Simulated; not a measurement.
**HO2 radical: geometry and vibrations**

The task is to find a stationary geometry of HO2 radical, check the end point by its vibrations and derive ideal-gas thermochemistry.

The runs use an electronic-structure code, Gaussian basis; UKS PBE0-D4/def2-TZVP.

Plan: relaxation at PBE0-D4/def2-TZVP; harmonic vibrations at the same level.

1 further run of the same task is left out (set aside as unsound or not needed).

## 1. The system as given

3 atoms, charge 0, spin multiplicity 2.

Atoms are counted from 1 here; the program's logs count them from 0.

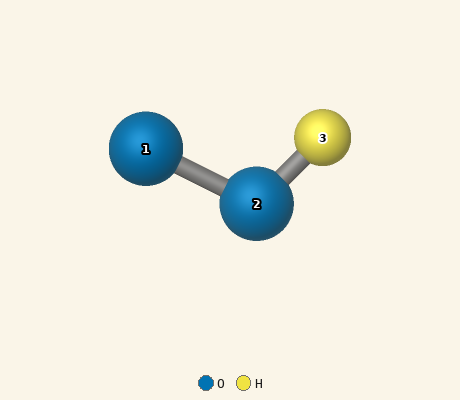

The starting geometry (oxygen blue, hydrogen yellow); atoms are numbered from 1 in the order of the file.

As a file:

```xyz
3
charge 0, multiplicity 2
O    -0.3655    0.9484   -0.0936
O    -0.2405   -0.3457   -0.1687
H     0.6060   -0.6028    0.2623
```

The start is a GFN2-xTB geometry.

## 2. Relaxation at PBE0-D4/def2-TZVP

File in.yaml:

```yaml
crystal:
  periodic: [false, false, false]
  atoms:
    - {symbol: O, position_ang: [-0.365490, 0.948430, -0.093570]}
    - {symbol: O, position_ang: [-0.240490, -0.345650, -0.168720]}
    - {symbol: H, position_ang: [0.605980, -0.602780, 0.262290]}
basis:
  gaussian: {orbitals: def2-TZVP}
magnetization: {spin_polarized: true, initial_magnetization: 1}
hamiltonian: {xc: pbe0, dispersion: d4}
relax: {f_tol: 0.005, max_steps: 150}
```

The run is started by

```
$ dft run in.yaml --threads 2 --pin off --events-out ev --progress --plain --max-ram 32768MiB --backend cpu
```

The runs that follow: Vibrations by finite differences.

Q: Predict the results of all the runs planned. Wanted: point group; shift from the start; total energy; dispersion term; dipole moment; lowest, highest wavenumber; zero-point energy.

**Answer**, as computed:

```
                  quantity            value
               point group               Cs
                     steps                5
shift from the start (rms)          0.017 Å
              total energy    -4103.9463 eV
           dispersion term          -10 meV
             dipole moment           2.28 D
lowest, highest wavenumber  1226, 3631 cm⁻¹
         zero-point energy      37.8 kJ/mol
       entropy at 298.15 K  228.6 J/(mol K)
```

In words: The atoms moved 0.017 Å (rms) from the start; the bond that changed most is O2–H3, from 0.984 to 0.975 Å. All wavenumbers are real, so the end point is a minimum. The stiffest mode, 3631 cm⁻¹, is an O–H stretch. Harmonic hybrid wavenumbers usually lie a few per cent above measured fundamentals. The largest Mulliken charge, +0.34 e, sits on H3.

**Sources of the measured values.**

Laser magnetic resonance on the gaseous radical gives the rotational constants. An early determination, taken from a reference work, has A = 20.358 ± 0.003 cm⁻¹, B = 1.1179 ± 0.0008 cm⁻¹ and C = 1.0567 ± 0.0005 cm⁻¹ [3].

Matrix-isolation spectroscopy gives the vibrational fundamentals. A reference work lists the O–H stretch at 3414 cm⁻¹, the bend at 1389 cm⁻¹ and the O–O stretch at 1101 cm⁻¹ [8]. Infrared spectra of carbon-doped solid argon at 10 K, irradiated with vacuum-ultraviolet light, show a band at 1388.5 cm⁻¹ that is assigned to HOO and labelled ν₁ [7]. Its position is that of the bend, usually numbered ν₂. The O–H stretch needs the most care in a comparison: a harmonic calculation on the free molecule should lie higher by roughly 250 cm⁻¹, mostly through anharmonicity, with a matrix shift of some 20 cm⁻¹ included.

Electron spectroscopy of the gas gives a vertical ionisation energy of 11.5 eV for the outermost valence shell [1]. Another reference work gives a first ionisation energy of 11.35 ± 0.01 eV [2]. The lower figure is what would be expected of an adiabatic threshold, so the two need not conflict.

Thermochemical compilations give the enthalpy of formation of the gas from the elements. One evaluation has 15.2 kJ/mol at 0 K and 12.3 kJ/mol at 298 K [4]. An older 298 K value of 13.8 ± 3.3 kJ/mol [6] agrees with the latter within its uncertainty, whereas another old value, 22.2 ± 8 kJ/mol [5], is too high. Zero-point motion raises the 0 K enthalpy by roughly 15 kJ/mol over a purely electronic reaction energy, because the radical holds more zero-point energy than the H₂ and O₂ from which it is formed.

Sources

[1] a printed reference work, on molecular photoionization in astrophysics and aeronomy
[2] a printed reference work, on ionisation energies of gas-phase atoms and small molecules
[3] a printed reference work, on laser magnetic resonance spectra of gaseous free radicals
[4] a printed reference work, on gas-phase enthalpies of formation of atmospheric species
[5] a printed reference work, on heats of formation of free radicals
[6] a printed reference work, on standard thermodynamic properties of minerals and gases
[7] "Laboratory experiments on the low temperature formation of carbonaceous grains in the ISM" (2017, arXiv:1710.08445)
[8] a printed reference work, on vibrational frequencies of small inorganic molecules

CRC Handbook of Chemistry and Physics reports, for the gas of HO2 at 298.15 K: entropy 229 J/mol/K.

Wall time of the runs with 3 atoms in the input: PBE0-D4/def2-TZVPP single point, 1.2 s; PBE0-D4/def2-TZVP relaxation, 7 s; PBE0-D4/def2-TZVP vibrational analysis, 8.1 s. They ran on 2 threads of AMD EPYC 7R13. The times give a sense of scale, and aren't a controlled comparison. The hosts were shared with other jobs. The program was a development build.
